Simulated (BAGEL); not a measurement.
**HNO2 (nitrous acid) at HF/STO-3G (density fitting with cc-pvqz-jkfit)**

What is the vertical ionisation energy of HNO2 (nitrous acid) at HF/STO-3G (density fitting with cc-pvqz-jkfit)? 

The results are computed with BAGEL 1.2.2.

**What is known from experiment.**

Nitrous acid has planar trans and cis conformers, which need separate calculations. For the ideal gas at 0 K, a reference work gives formation enthalpies from the elements of $-17.37 \pm 0.32$ kcal/mol (trans) and $-16.85 \pm 0.32$ kcal/mol (cis) [1]. Another compilation gives $-78.66$ and $-76.57$ kJ/mol, respectively, for the gas [2]; these fit room temperature rather than 0 K, since the thermal shift makes the formation enthalpy more negative by roughly 6 kJ/mol. Both place trans lower, by $0.52$ kcal/mol [1] and $2.09$ kJ/mol [2]. Zero-point energy makes the 0 K formation enthalpies less negative than static reaction energies, by roughly 5 kcal/mol. The total dipole moment of the gas-phase cis conformer is compiled as $1.423$ D [4].

Infrared spectra were taken at 11 K in solid argon, on material sublimed from electron-irradiated ice and redeposited with the argon; both conformers were identified by comparison with literature band positions [3]. The trans lines include the O–H stretch at $3568.4$ cm$^{-1}$, the N=O stretch at $1688.1$ cm$^{-1}$ and, as the lower member of a close pair, the N–O–H bend at $1263.8$ cm$^{-1}$ [3]. For cis, the N=O stretch lies at $1632.8$ cm$^{-1}$ and the N–O stretch at $850.2$ cm$^{-1}$ [3]. These are anharmonic fundamentals of a molecule held in a matrix. A harmonic calculation should place the O–H stretch higher, by roughly 200 cm$^{-1}$, mostly through anharmonicity, with a smaller contribution from the lowering of this mode by argon.

Sources

[1] a printed reference work, on enthalpies of formation of small gas molecules
[2] a printed reference work, on thermochemical data and chemical exergy of inorganic compounds
[3] "VIZSLA -- Versatile Ice Zigzag Sublimation Setup for Laboratory Astrochemistry" (2021, arXiv:2107.00445)
[4] a printed reference work, on electric dipole moments of small molecules

The runs below aren't set against these values.

### 1 The molecule

The species is HNO2 (4 atoms), meant as a singlet with charge 0. As SMILES, `O=NO`. The coordinates come from a PBE0-D4/def2-TZVP relaxation.

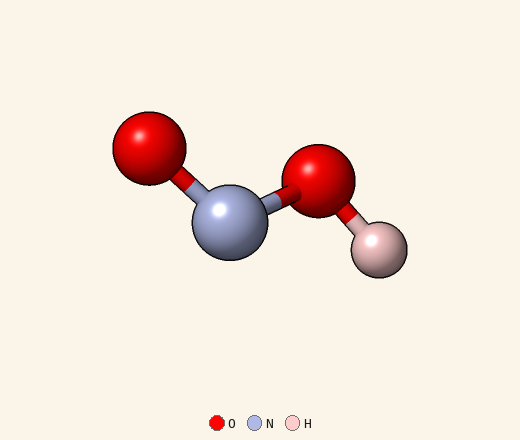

Viewed from a chosen angle; oxygen red, nitrogen light blue, hydrogen pink.

### 2 A single-point energy at HF/STO-3G (density fitting with cc-pvqz-jkfit)

input.json

```json
{ "bagel" : [

{
  "title" : "molecule",
  "basis" : "sto-3g",
  "df_basis" : "cc-pvqz-jkfit",
  "angstrom" : true,
  "geometry" : [
    { "atom" : "O", "xyz" : [       0.413650,       0.047230,       1.437260 ] },
    { "atom" : "N", "xyz" : [       0.320150,      -0.419400,       0.377370 ] },
    { "atom" : "O", "xyz" : [      -0.362650,       0.434660,      -0.492650 ] },
    { "atom" : "H", "xyz" : [      -0.371140,      -0.062490,      -1.321980 ] }
  ]
},

{ "title" : "hf", "charge" : 0 },

{ "title" : "print", "file" : "orbitals.molden", "orbitals" : true }

]}
```

Started as:

```sh
$ BAGEL_NUM_THREADS=1 BAGEL input.json > input.out
```

What it wrote:

```text
* using 1 threads per process

  ===============================================================
  ===============================================================

  *** Geometry ***

  { "atom" : "O", "xyz" : [      0.781685,      0.089252,      2.716028 ] },
  { "atom" : "N", "xyz" : [      0.604996,     -0.792551,      0.713126 ] },
  { "atom" : "O", "xyz" : [     -0.685309,      0.821388,     -0.930974 ] },
  { "atom" : "H", "xyz" : [     -0.701353,     -0.118089,     -2.498180 ] },

  Number of auxiliary basis functions:      369

  Since a DF basis is specified, we compute 2- and 3-index integrals:
    o Being stored without compression. Storage requirement is 0.001 GB

  Number of basis functions:       16
  Number of electrons      :       24

    * METHOD: MOLECULE                             0.08

  *** RHF ***

  === Nuclear Repulsion ===
    70.5538671060

      * DIIS with orbital gradients will be used.

  === RHF iteration (sto-3g) ===
      0       -201.81899189          0.03580658           0.00
      1       -201.87852120          0.02155304           0.00
      2       -201.90247827          0.00324969           0.00
      3       -201.90433350          0.00168884           0.00
      4       -201.90499114          0.00049307           0.00
      5       -201.90505473          0.00011229           0.00
      6       -201.90505726          0.00003069           0.00
      7       -201.90505741          0.00000920           0.00
      8       -201.90505742          0.00000391           0.00
      9       -201.90505742          0.00000109           0.00
     10       -201.90505743          0.00000026           0.00
     11       -201.90505743          0.00000007           0.00
     12       -201.90505743          0.00000002           0.00
     13       -201.90505743          0.00000001           0.00
    * SCF iteration converged.

    * Permanent dipole moment:
           (    0.075564,     0.214815,     0.594920) a.u.

    * METHOD: HF                                   0.06

    * METHOD: PRINT                                0.00

  ===============================================================
```

It took 0.26 s on 1 thread of Arm Neoverse V1, shared host.

### 3 The doublet cation, same level

input.json

```json
{ "bagel": [

{
  "title": "molecule",
  "basis": "sto-3g",
  "df_basis": "cc-pvqz-jkfit",
  "angstrom": true,
  "geometry": [
    { "atom": "O", "xyz": [       0.413650,       0.047230,       1.437260 ] },
    { "atom": "N", "xyz": [       0.320150,      -0.419400,       0.377370 ] },
    { "atom": "O", "xyz": [      -0.362650,       0.434660,      -0.492650 ] },
    { "atom": "H", "xyz": [      -0.371140,      -0.062490,      -1.321980 ] }
  ]
},

{
  "title": "uhf",
  "charge": 1,
  "nopen": 1
},

{
  "title": "print",
  "file": "orbitals.molden",
  "orbitals": true
}

]}
```

Started as:

```sh
$ BAGEL_NUM_THREADS=1 BAGEL input.json > input.out
```

What it wrote:

```text
* using 1 threads per process

  ===============================================================
  ===============================================================

  *** Geometry ***

  { "atom" : "O", "xyz" : [      0.781685,      0.089252,      2.716028 ] },
  { "atom" : "N", "xyz" : [      0.604996,     -0.792551,      0.713126 ] },
  { "atom" : "O", "xyz" : [     -0.685309,      0.821388,     -0.930974 ] },
  { "atom" : "H", "xyz" : [     -0.701353,     -0.118089,     -2.498180 ] },

  Number of auxiliary basis functions:      369

  Since a DF basis is specified, we compute 2- and 3-index integrals:
    o Being stored without compression. Storage requirement is 0.001 GB

  Number of basis functions:       16
  Number of electrons      :       24

    * METHOD: MOLECULE                             0.08

  *** Open-shell HF ***

  === Nuclear Repulsion ===
    70.5538671060

      * DIIS with orbital gradients will be used.

  === UHF iteration (sto-3g) ===
      0       -201.50315091          0.07495860           0.01
      1       -201.56245313          0.05785418           0.01
      2       -201.58291683          0.04159020           0.01
      3       -201.60767260          0.00556637           0.01
      4       -201.60961101          0.00365782           0.01
      5       -201.61174995          0.00241909           0.01
      6       -201.61331878          0.00162213           0.01
      7       -201.61478977          0.00074284           0.01
      8       -201.61532665          0.00030425           0.01
      9       -201.61554100          0.00028912           0.01
     10       -201.61574025          0.00021780           0.01
     11       -201.61582363          0.00014028           0.01
     12       -201.61594222          0.00017597           0.01
     13       -201.61608744          0.00013490           0.01
     14       -201.61621124          0.00009080           0.01
     15       -201.61621466          0.00005047           0.01
     16       -201.61620969          0.00003056           0.01
     17       -201.61622265          0.00003136           0.01
     18       -201.61622158          0.00001095           0.01
     19       -201.61622234          0.00001117           0.01
     20       -201.61622281          0.00000505           0.01
     21       -201.61622301          0.00000176           0.01
     22       -201.61622301          0.00000122           0.01
     23       -201.61622302          0.00000063           0.01
     24       -201.61622302          0.00000025           0.01
     25       -201.61622302          0.00000009           0.01
     26       -201.61622302          0.00000004           0.01
     27       -201.61622302          0.00000003           0.01
     28       -201.61622302          0.00000001           0.01
    * SCF iteration converged.

    * S^2 (UHF) is 0.9311

    * Permanent dipole moment:
           (    0.009345,     0.324421,     0.553705) a.u.

    * METHOD: UHF                                  0.19

    * METHOD: PRINT                                0.00

  ===============================================================
```

It took 0.38 s on 1 thread of Arm Neoverse V1, shared host.

### 4 What came out

At HF/STO-3G (density fitting with cc-pvqz-jkfit):

| quantity | value |
| --- | --- |
| singlet HNO2: total energy | -201.90506 Eh |
| singlet HNO2: dipole moment | 1.62 D |
| singlet HNO2: HOMO energy | -9.06 eV |
| singlet HNO2: LUMO energy | 6.47 eV |
| singlet HNO2: HOMO–LUMO gap | 15.53 eV |
| doublet cation: total energy | -201.61622 Eh |
| doublet cation: ⟨S²⟩ | 0.931 |
| vertical ionisation energy (to the doublet cation) | 7.860 eV |

**Reading.** Removing an electron at fixed nuclei costs 7.86 eV (181 kcal/mol). −ε(HOMO) before ionisation, 9.06 eV, is 1.20 eV above this ionisation energy. In a minimal basis such a difference can be off by several eV, whatever the method. ⟨S²⟩ (doublet cation) is 0.93 where a pure doublet has 0.75: the reference is spin-contaminated.
